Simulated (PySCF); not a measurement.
**SiH2 (SMILES [SiH2]) at 4 levels**

Aim: a comparison of 4 runs (M06-2X/SBKJC, QCISD(T)/SBKJC, UCCSD(T)/SBKJC, FCI/SBKJC) of SiH2. Input form: a Python script.

Program for the calculation: PySCF 2.14.0.

8 further runs of the same task are left out: 8 set aside as unsound or not needed.

**What is known from experiment.**

Silylene is a bent molecule with a singlet ground state, in which silicon keeps a lone pair of largely s character and binds the two hydrogens mainly through its p orbitals, so that the H–Si–H angle lies close to a right angle. Reference works give this angle as 92.5° [1] and, for the effective r₀ structure, 92.1° [4]; the Si–H bond length is given as 0.1516 nm [1].

The compiled rotational constants of the ground vibrational level are A₀ = 8.096 cm⁻¹, B₀ = 7.021 cm⁻¹ and C₀ = 3.700 cm⁻¹ [4]. Zero-point motion lowers them slightly, by roughly 2% or less, from the constants of the static equilibrium geometry.

The lone pair also governs the lowest singlet excitation, Ã ¹B₁ ← X̃¹A₁, which promotes one of its electrons into the empty out-of-plane p orbital. Laser-induced fluorescence in silane or disilane plasmas uses excitation at 580 nm [5]. This wavelength pumps a single vibronic band, and is neither an absorption maximum nor a vertical excitation energy.

For the energy of forming the molecule from the elements, a reference work gives an enthalpy of 273 ± 2 kJ/mol for the singlet at 298 K [3]. Older compiled values are lower: kinetic work is quoted at 243, 248, 254 ± 5 and 256 ± 5 kJ/mol [1], and another compilation gives 245.2 ± 15 kJ/mol at 298 K [2]. Later work supports a value near 273 kJ/mol, which is therefore the one to set beside a calculation. The comparison requires the singlet state, since the triplet lies well above it. As compiled figures, these values suit a general check of structure and energetics better than a fine test of method.

Sources

[1] a printed reference work, on structures and heats of formation of silylenes
[2] a printed reference work, on heats of formation of free radicals
[3] a printed reference work, on enthalpies of formation of free radicals
[4] a printed reference work, on rotational constants and geometry of small molecules
[5] a printed reference work, on laser-induced fluorescence detection of plasma species

The runs below aren't set against these values.

### 1 The molecule

The species is SiH2 (3 atoms), meant as a singlet with charge 0. SMILES: `[SiH2]`. The Si1–H3 distance was set to 2.288 Å, away from the relaxed value. At this shape a bond of the SMILES string is far longer than usual.

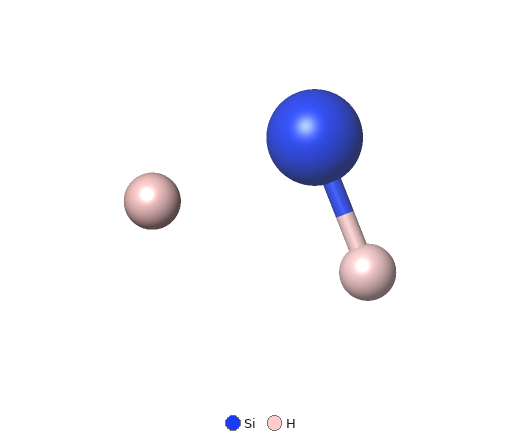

The structure, seen from a chosen angle (silicon blue, hydrogen pink).

### 2 The energy at M06-2X/SBKJC (core potential) (run 1)

Contents of mol.xyz:

```xyz
3
H2Si
Si    -0.562246     1.226461    -0.165952
H      0.769254     1.336461     0.570148
H     -0.349100    -1.047200    -0.308900
```

Contents of input.py:

```python
from pyscf import gto, dft

mol = gto.M(
    atom='mol.xyz',
    verbose=4,
    max_memory=1860,
    basis='sbkjc',
    ecp={'Si': 'sbkjc'},
)

mf = dft.RKS(mol, xc='m06-2x')
mf.grids.level = 5
mf.conv_tol = 1e-10
mf.kernel()
if not mf.converged:
    mf = mf.newton().run(mf.mo_coeff, mf.mo_occ)

energy = mf.e_tot
print(f'total energy: {energy:.8f} hartree')
```

Started as:

```
$ OMP_NUM_THREADS=1 python input.py
```

The program printed:

```text
PySCF version 2.14.0

[INPUT] num. atoms = 3
[INPUT] num. electrons = 6
[INPUT] charge = 0
[INPUT] spin (= nelec alpha-beta = 2S) = 0
[INPUT] symmetry False subgroup None
[INPUT] Mole.unit = angstrom
[INPUT] Symbol           X                Y                Z      unit          X                Y                Z       unit  Magmom
[INPUT]  1 Si    -0.562246000000   1.226461000000  -0.165952000000 AA   -1.062490954632   2.317675392460  -0.313603829824 Bohr   0.0
[INPUT]  2 H      0.769254000000   1.336461000000   0.570148000000 AA    1.453679380226   2.525545266162   1.077423570469 Bohr   0.0
[INPUT]  3 H     -0.349100000000  -1.047200000000  -0.308900000000 AA   -0.659703390086  -1.978921197645  -0.583736399878 Bohr   0.0

nuclear repulsion = 2.50337631044065
number of shells = 8
number of NR pGTOs = 22
number of NR cGTOs = 12
basis = sbkjc
ecp = {'Si': 'sbkjc'}

******** <class 'pyscf.dft.rks.RKS'> ********
method = RKS
initial guess = minao
damping factor = 0
level_shift factor = 0
DIIS = <class 'pyscf.scf.diis.CDIIS'>
diis_start_cycle = 1
diis_space = 8
diis_damp = 0
SCF conv_tol = 1e-10
SCF conv_tol_grad = None
SCF max_cycles = 50
direct_scf = True
direct_scf_tol = 1e-13
XC library pyscf.dft.libxc version 7.0.0
    S. Lehtola, C. Steigemann, M. J.T. Oliveira, and M. A.L. Marques.,  SoftwareX 7, 1–5 (2018)
XC functionals = m06-2x
    Y. Zhao and D. G. Truhlar.,  Theor. Chem. Acc. 120, 215 (2008)
    Y. Zhao and D. G. Truhlar.,  Theor. Chem. Acc. 120, 215 (2008)
radial grids:
    Treutler-Ahlrichs [JCP 102, 346 (1995); DOI:10.1063/1.469408] (M4) radial grids

becke partition: Becke, JCP 88, 2547 (1988); DOI:10.1063/1.454033
pruning grids: <function nwchem_prune>
grids dens level: 5
symmetrized grids: False
atomic radii adjust function: <function treutler_atomic_radii_adjust>
small_rho_cutoff = 0
Set gradient conv threshold to 1e-05
Initial guess from minao.
tot grids = 90632
init E= -4.35943606375099
  HOMO = -0.173997748317242  LUMO = -0.053801912841012  gap/eV = 3.27070
cycle= 1 E= -4.81673353383842  delta_E= -0.457  |g|= 0.258  |ddm|= 1.84
  HOMO = -0.263664782018306  LUMO = -0.158827537156183  gap/eV = 2.85277
cycle= 2 E= -4.83538558019798  delta_E= -0.0187  |g|= 0.216  |ddm|= 0.914
  HOMO = -0.278727358623085  LUMO = -0.101813995130488  gap/eV = 4.81406
cycle= 3 E= -4.87182583367759  delta_E= -0.0364  |g|= 0.00631  |ddm|= 0.394
  HOMO = -0.277983623368157  LUMO = -0.0994716724543523  gap/eV = 4.85756
cycle= 4 E= -4.87187484266922  delta_E= -4.9e-05  |g|= 0.00134  |ddm|= 0.026
  HOMO = -0.278076077126091  LUMO = -0.0995782084695266  gap/eV = 4.85717
cycle= 5 E= -4.87187664250447  delta_E= -1.8e-06  |g|= 0.000321  |ddm|= 0.00439
  HOMO = -0.277994229939197  LUMO = -0.0996235818298425  gap/eV = 4.85371
cycle= 6 E= -4.8718767530637  delta_E= -1.11e-07  |g|= 4.49e-05  |ddm|= 0.00112
  HOMO = -0.278020563400015  LUMO = -0.0996393604161939  gap/eV = 4.85400
cycle= 7 E= -4.87187675525469  delta_E= -2.19e-09  |g|= 8.25e-06  |ddm|= 0.000134
  HOMO = -0.278019985339095  LUMO = -0.0996386779920426  gap/eV = 4.85400
cycle= 8 E= -4.87187675537665  delta_E= -1.22e-10  |g|= 1.37e-06  |ddm|= 3.57e-05
  HOMO = -0.278020189713866  LUMO = -0.0996384164007594  gap/eV = 4.85402
cycle= 9 E= -4.87187675537832  delta_E= -1.67e-12  |g|= 5.13e-08  |ddm|= 4.59e-06
  HOMO = -0.278020173160849  LUMO = -0.099638412723605  gap/eV = 4.85401
Extra cycle  E= -4.87187675537833  delta_E= -8.88e-15  |g|= 2.32e-08  |ddm|= 1.45e-07
converged SCF energy = -4.87187675537833
total energy: -4.87187676 hartree
```

It took 1.3 s on 1 thread of Arm Neoverse V2, shared host; peak memory 0.16 GiB.

### 3 The energy at QCISD(T)/SBKJC (core potential) (run 2)

Contents of job.py:

```python
from pyscf import gto, cc

system = gto.M(
    atom=[
    ('Si', (-0.562246, 1.226461, -0.165952)),
    ('H', (0.769254, 1.336461, 0.570148)),
    ('H', (-0.349100, -1.047200, -0.308900)),
],
    basis='sbkjc',
    charge=0,
    ecp={'Si': 'sbkjc'},
    max_memory=1860,
    verbose=4,
    spin=0,
)

myscf = system.RHF()
myscf.conv_tol = 1e-10
myscf.kernel()
if not myscf.converged:
    myscf = myscf.newton().run(myscf.mo_coeff, myscf.mo_occ)

mycc = cc.QCISD(myscf)
mycc.kernel()
e_t = mycc.qcisd_t()
e_final = mycc.e_tot + e_t
print('E(%s) = %.9f' % ('QCISD(T)', e_final))
```

Started as:

```
$ OMP_NUM_THREADS=1 python job.py
```

The program printed:

```text
PySCF version 2.14.0

[INPUT] num. atoms = 3
[INPUT] num. electrons = 6
[INPUT] charge = 0
[INPUT] spin (= nelec alpha-beta = 2S) = 0
[INPUT] symmetry False subgroup None
[INPUT] Mole.unit = angstrom
[INPUT] Symbol           X                Y                Z      unit          X                Y                Z       unit  Magmom
[INPUT]  1 Si    -0.562246000000   1.226461000000  -0.165952000000 AA   -1.062490954632   2.317675392460  -0.313603829824 Bohr   0.0
[INPUT]  2 H      0.769254000000   1.336461000000   0.570148000000 AA    1.453679380226   2.525545266162   1.077423570469 Bohr   0.0
[INPUT]  3 H     -0.349100000000  -1.047200000000  -0.308900000000 AA   -0.659703390086  -1.978921197645  -0.583736399878 Bohr   0.0

nuclear repulsion = 2.50337631044065
number of shells = 8
number of NR pGTOs = 22
number of NR cGTOs = 12
basis = sbkjc
ecp = {'Si': 'sbkjc'}

[... 37 lines left out ...]
converged SCF energy = -4.73462391531667
[... 10 lines left out ...]
Init t2, MP2 energy = -4.78442839632927  E_corr(MP2) -0.0498044810125936
[... 13 lines left out ...]
QCISD converged
[... 2 lines left out ...]
E(QCISD(T)) = -4.815058678
```

Wall time 0.64 s (1 thread of Arm Neoverse V2, shared host); peak memory 0.12 GiB.

Run 3 isn't shown in full; the table further down has it.

### 4 A single-point energy at FCI/SBKJC (core potential) (run 4)

Contents of start.xyz:

```xyz
3

Si    -0.562246     1.226461    -0.165952
H      0.769254     1.336461     0.570148
H     -0.349100    -1.047200    -0.308900
```

Contents of calc.py:

```python
from pyscf import gto, mcscf
from pyscf import fci

mol = gto.Mole()
mol.atom = 'start.xyz'
mol.ecp = {'Si': 'sbkjc'}
mol.basis = 'sbkjc'
mol.spin = 0
mol.verbose = 3
mol.max_memory = 1860
mol.charge = 0
mol.build()

calc0 = mol.RHF()
calc0.conv_tol = 1e-10
calc0.kernel()
if not calc0.converged:
    calc0 = calc0.newton().run(calc0.mo_coeff, calc0.mo_occ)

cas = mcscf.CASCI(calc0, calc0.mo_coeff.shape[-1] - 0, (mol.nelec[0] - 0, mol.nelec[1] - 0))  # full CI above the frozen core
cas.fcisolver = fci.direct_spin0.FCI(mol)  # even spin states alone
cas.kernel()
print('<S^2> = %.4f' % cas.fcisolver.spin_square(cas.ci, cas.ncas, cas.nelecas)[0])
etot = cas.e_tot
print('E(%s) = %.9f' % ('FCI', etot))
```

Started as:

```
$ OMP_NUM_THREADS=1 python calc.py
```

The program printed:

```text
converged SCF energy = -4.73462391531667
CASCI E = -4.81538575164891  E(CI) = -7.31876206208956  S^2 = 0.0000000
<S^2> = 0.0000
E(FCI) = -4.815385752
```

It took 1.1 s on 1 thread of Arm Neoverse V2, shared host; peak memory 0.13 GiB.

### 5 All runs side by side

```
run                            level  integration grid  frozen core orbitals  energy (Eh)  dipole moment (D) of the reference  HOMO energy (eV)  LUMO energy (eV)  wall time
  1    M06-2X/SBKJC (core potential)                 5                     –    -4.871877                                1.53             -7.57             -2.71      1.3 s
  2  QCISD(T)/SBKJC (core potential)                 –                     0    -4.815059                                1.73             -8.88             -0.45     0.64 s
  3  UCCSD(T)/SBKJC (core potential)                 –                     0    -4.815067                                1.73             -8.88             -0.45     0.68 s
  4       FCI/SBKJC (core potential)                 –                     0    -4.815386                                1.73             -8.88             -0.45      1.1 s
```

### 6 Outcome

| quantity | value |
| --- | --- |
| run 4: total energy | -4.81539 Eh |
| run 4: dipole moment (Hartree–Fock density) | 1.73 D |
| run 4: HOMO energy (Hartree–Fock orbitals) | -8.88 eV |
| run 4: LUMO energy (Hartree–Fock orbitals) | -0.45 eV |
| run 4: HOMO–LUMO gap (Hartree–Fock orbitals) | 8.43 eV |
| run 4: correlation energy | -80.8 mEh |

What this shows: Against full CI in this basis: QCISD(T) +0.3 mEh; UCCSD(T) +0.3 mEh. All runs together took 3.7 s, the longest 1.3 s.
